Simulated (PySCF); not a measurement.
# CHCl3 (chloroform): levels of theory compared

We compute a comparison of 6 runs (B2PLYP/6-311+G**, B3LYP/6-311+G**, BHLYP/6-311+G**, r2SCAN/6-311+G**, wB97M-V/6-311+G**, CCSD(T)/6-311+G**) of CHCl3 (chloroform). The job is set up through a Python script.

The results are computed with PySCF 2.14.0.

**What is known from experiment.**

The thermochemistry is the firmest part of the record. Reference works give the standard enthalpy of formation of the gas at 298 K as −102.9 kJ/mol [3] and −103.1 kJ/mol [5], and the latter figure also appears in a third compilation [4]. The evaluated value at 0 K is −98.0 kJ/mol [3]. Complete atomisation of the gaseous molecule takes 334 kcal/mol, a figure derived from the heat of formation [16].

The compiled dipole moments are 3.47 × 10⁻³⁰ C m [7], 3.40 × 10⁻³⁰ C m [8] and 1.01 D [9], which agree to about 3%. For the first ionisation energy, reference works list 11.37 eV [2] and 11.42 ± 0.03 eV [1]. The compiled Cl–C–Cl angle is 111.3° [10].

The compiled polarisability volumes are 8.2 × 10⁻³⁰ m³ [14] and 8.50 × 10⁻²⁴ cm³ [8], or 8.2 and 8.5 Å³. Rayleigh scattering at 632.8 nm gives a polarisability anisotropy, parallel minus perpendicular, of −2.98 × 10⁻⁴⁰ C² m² J⁻¹ [7]. This is an optical-frequency quantity and is best compared with a response calculated at the same wavelength.

Gas-phase photoelectron spectroscopy places the Cl 2s level at 277.7 eV [15]. Resonant annihilation of positrons in the low-pressure gas shows that the neutral molecule binds a positron by 37 ± 3 meV; this comes from an analysis of the measured annihilation spectrum, whose data include a small correction to earlier ones [6].

The compiled C–H dissociation energy, 96 kcal/mol [11], is slightly above the usual value of about 94 kcal/mol. Zero-point motion matters for both bond-breaking energies. A static calculation omits it and so gives a larger result than the true 0 K energy, by roughly 12 kcal/mol for atomisation and 8 kcal/mol for loss of hydrogen. Thermal terms offset part of this at room temperature.

An older value of the ³⁵Cl quadrupole coupling, from microwave hyperfine structure, is 80.9 MHz in magnitude [17]. An older microwave C–Cl length of 0.1767 nm [18] is slightly longer than later determinations give.

The remaining values are doubtful as benchmarks for the free molecule. The C–H length of 0.1073 nm from the same microwave compilation [18] is short against the usual length of about 0.11 nm. The compiled proton shifts, 7.2 ppm [12] and 7.27 ppm relative to tetramethylsilane [13], match the familiar shift of chloroform in solution. They probably belong to the condensed phase, where interactions with neighbouring molecules alter the shielding.

Sources

[1] a printed reference work, on ionization potentials of molecular species
[2] a printed reference work, on gas-phase proton affinities and ionisation energies
[3] a printed reference work, on atmospheric reaction rates and gas-phase formation enthalpies
[4] a printed reference work, on thermochemistry of gases and solids in plasma processing
[5] a printed reference work, on standard enthalpies of formation and entropies
[6] "Effect of chlorination on positron binding to hydrocarbons: experiment and theory" (2021, arXiv:2104.05338)
[7] a printed reference work, on molecular polarisabilities and hyperpolarisabilities of small molecules
[8] a printed reference work, on molecular dipole moments, polarizabilities and electron affinities
[9] a printed reference work, on solvent effects in anion coordination chemistry
[10] a printed reference work, on bond angles and electron pair repulsion in molecules
[11] a printed reference work, on bond dissociation energies of gaseous molecules
[12] a printed reference work, on proton NMR shifts, units and azeotrope tables
[13] a printed reference work, on proton NMR chemical shifts and substituent effects
[14] a printed reference work, on induced dipole interactions and molecular polarizabilities
[15] a printed reference work, on core-electron binding energies of compounds by photoelectron spectroscopy
[16] a printed reference work, on atomization energies and formation heats of organic molecules
[17] a printed reference work, on nuclear quadrupole resonance coupling constants and chemical shifts
[18] a printed reference work, on microwave rotational spectra and molecular bond lengths

This is context; the session makes no direct comparison.

**1. The structure to begin with**

CHCl3: 5 atoms, total charge 0, spin state singlet. As SMILES, `ClC(Cl)Cl`. Geometry: relaxed at PBE0-D4/def2-TZVP.

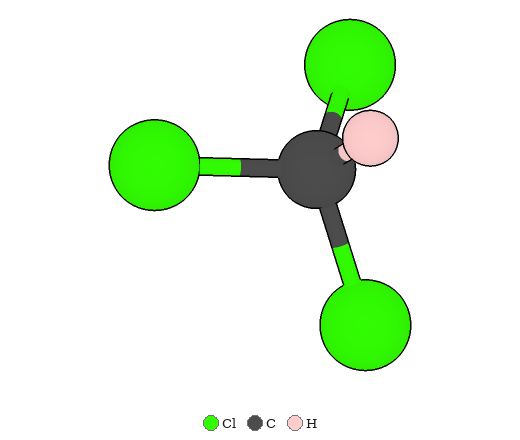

The structure, seen from a chosen angle (chlorine green, carbon dark grey, hydrogen pink).

**2. A single-point energy at B2PLYP/6-311+G(d,p) (run 1)**

Contents of run.py:

```python
from pyscf import gto, dft, mp

mol = gto.Mole()
mol.atom = '''
Cl      -0.671480       0.393200       1.545220
C        0.050100       0.086910      -0.029470
Cl       1.233860      -1.211460       0.056410
Cl      -1.182490      -0.256800      -1.236530
H        0.570000       0.988150      -0.335650
'''
mol.basis = '6-311+g**'
mol.charge = 0
mol.max_memory = 1860
mol.verbose = 3
mol.build()

mf = dft.RKS(mol)
mf.xc = '0.53*HF + 0.47*B88, 0.73*LYP'
mf.conv_tol = 1e-10
mf.grids.level = 5
mf.kernel()
if not mf.converged:
    mf = mf.newton().run(mf.mo_coeff, mf.mo_occ)

pt = mp.MP2(mf, frozen=16).run()
e_tot = mf.e_tot + 0.27 * pt.e_corr
print('PT2 part  %.8f' % (0.27 * pt.e_corr))
print('Final energy', e_tot)
```

Command:

```bash
$ OMP_NUM_THREADS=1 python run.py
```

The log of the run:

```text
converged SCF energy = -1418.667275002
E(RMP2) = -1419.36388466728  E_corr = -0.696609665288307
E(SCS-RMP2) = -1419.34194431621  E_corr = -0.674669314211785
PT2 part  -0.18808461
Final energy -1418.8553596116237
```

Wall time 23 s (1 thread of Intel Xeon at 2.70GHz, shared host); peak memory 0.65 GiB.

**3. The energy at B3LYP/6-311+G(d,p) (run 2)**

Contents of job.py:

```python
from pyscf import gto, dft

mol = gto.M(
    atom='''
Cl  -0.671480   0.393200   1.545220
C    0.050100   0.086910  -0.029470
Cl   1.233860  -1.211460   0.056410
Cl  -1.182490  -0.256800  -1.236530
H    0.570000   0.988150  -0.335650
''',
    max_memory=1860,
    verbose=3,
    basis='6-311+g**',
    spin=0,
)

mf = dft.RKS(mol, xc='b3lyp')
mf.conv_tol = 1e-10
mf.grids.level = 5
mf.kernel()
if not mf.converged:
    mf = mf.newton().run(mf.mo_coeff, mf.mo_occ)

energy = mf.e_tot
print(f'total energy: {energy:.8f} hartree')
```

Command:

```bash
$ OMP_NUM_THREADS=1 python job.py
```

The log of the run:

```text
converged SCF energy = -1419.37857220475
total energy: -1419.37857220 hartree
```

Run time: 23 s. Hardware: 1 thread of Intel Xeon at 2.70GHz, shared host; peak memory 0.65 GiB.

**4. The energy at BHLYP/6-311+G(d,p) (run 3)**

Contents of calc.py:

```python
from pyscf import gto, dft

mol = gto.Mole()
mol.atom = '''
Cl    -1.268913     0.743040     2.920043
C      0.094675     0.164236    -0.055690
Cl     2.331657    -2.289328     0.106599
Cl    -2.234582    -0.485282    -2.336703
H      1.077144     1.867333    -0.634287
'''
mol.basis = '6-311+g**'
mol.unit = 'bohr'
mol.verbose = 4
mol.max_memory = 1860
mol.build()

mf = dft.RKS(mol)
mf.xc = 'bhandhlyp'
mf.grids.level = 5
mf.conv_tol = 1e-10
mf.kernel()
if not mf.converged:
    mf = mf.newton().run(mf.mo_coeff, mf.mo_occ)

energy = mf.e_tot
print('E(%s) = %.9f' % ('BHLYP', energy))
```

Command:

```bash
$ OMP_NUM_THREADS=1 python calc.py
```

The log of the run:

```text
PySCF version 2.14.0

[... 73 lines left out ...]
converged SCF energy = -1419.30504732655
E(BHLYP) = -1419.305047327
```

Wall time 25 s (1 thread of Intel Xeon at 2.70GHz, shared host); peak memory 0.65 GiB.

Runs 4 to 5 aren't shown in full; the table further down has their settings and results.

**5. A single-point energy at CCSD(T)/6-311+G(d,p) (run 6)**

Contents of input.py:

```python
from pyscf import gto, scf, cc

system = gto.Mole()
system.atom = '''
Cl    -0.671480     0.393200     1.545220
C      0.050100     0.086910    -0.029470
Cl     1.233860    -1.211460     0.056410
Cl    -1.182490    -0.256800    -1.236530
H      0.570000     0.988150    -0.335650
'''
system.verbose = 3
system.basis = '6-311+g**'
system.max_memory = 1860
system.build()

mf = scf.RHF(system)
mf.conv_tol = 1e-10
mf.kernel()
if not mf.converged:
    mf = mf.newton().run(mf.mo_coeff, mf.mo_occ)

mycc = cc.CCSD(mf, frozen=16)
mycc.kernel()
e_t = mycc.ccsd_t()
e_tot = mycc.e_tot + e_t
print('E = %.10f Eh' % e_tot)
```

Command:

```bash
$ OMP_NUM_THREADS=1 python input.py
```

The log of the run:

```text
converged SCF energy = -1416.96044676386
E(CCSD) = -1417.566364314876  E_corr = -0.6059175510199275
CCSD(T) correction = -0.0194595041945881
E = -1417.5858238191 Eh
```

Run time: 66 s. Hardware: 1 thread of Intel Xeon at 2.70GHz, shared host; peak memory 0.91 GiB.

**6. All runs side by side**

```tsv
run	level	frozen core orbitals	nlc grid	energy (Eh)	dipole moment (D) of the reference	HOMO energy (eV)	LUMO energy (eV)	wall time
1	B2PLYP/6-311+G**	16	–	-1418.855360	1.24	-10.21	0.34	23 s
2	B3LYP/6-311+G**	–	–	-1419.378572	1.17	-8.69	-1.28	23 s
3	BHLYP/6-311+G**	–	–	-1419.305047	1.23	-10.26	0.03	25 s
4	r2SCAN/6-311+G**	–	–	-1419.218790	1.19	-7.89	-1.86	33 s
5	wB97M-V/6-311+G**	–	1	-1419.254526	1.19	-11.25	0.92	96 s
6	CCSD(T)/6-311+G**	16	–	-1417.585824	1.31	-12.35	1.88	66 s
```

**7. Results**

| quantity | value |
| --- | --- |
| run 6: total energy | -1417.58582 Eh |
| run 6: dipole moment (Hartree–Fock density) | 1.31 D |
| run 6: HOMO energy (Hartree–Fock orbitals) | -12.35 eV |
| run 6: LUMO energy (Hartree–Fock orbitals) | 1.88 eV |
| run 6: HOMO–LUMO gap (Hartree–Fock orbitals) | 14.23 eV |
| run 6: correlation energy (16 core orbitals frozen) | -625.4 mEh |
| run 6: (T) correction | -19.46 mEh |
| run 6: T1 diagnostic | 0.010 |

In words: Over runs 1, 2, 3, 4, 5 the dipole moment (its size) runs from 1.17 D (B3LYP/6-311+G**) to 1.24 D (B2PLYP/6-311+G**). A double hybrid's value is that of its SCF part. Over runs 1, 2, 3, 4, 5 the HOMO–LUMO gap runs from 6.03 eV (r2SCAN/6-311+G**) to 12.17 eV (wB97M-V/6-311+G**). Totals of different functionals can't be ranked against each other. All runs together took 4.4 min, the longest 96 s.
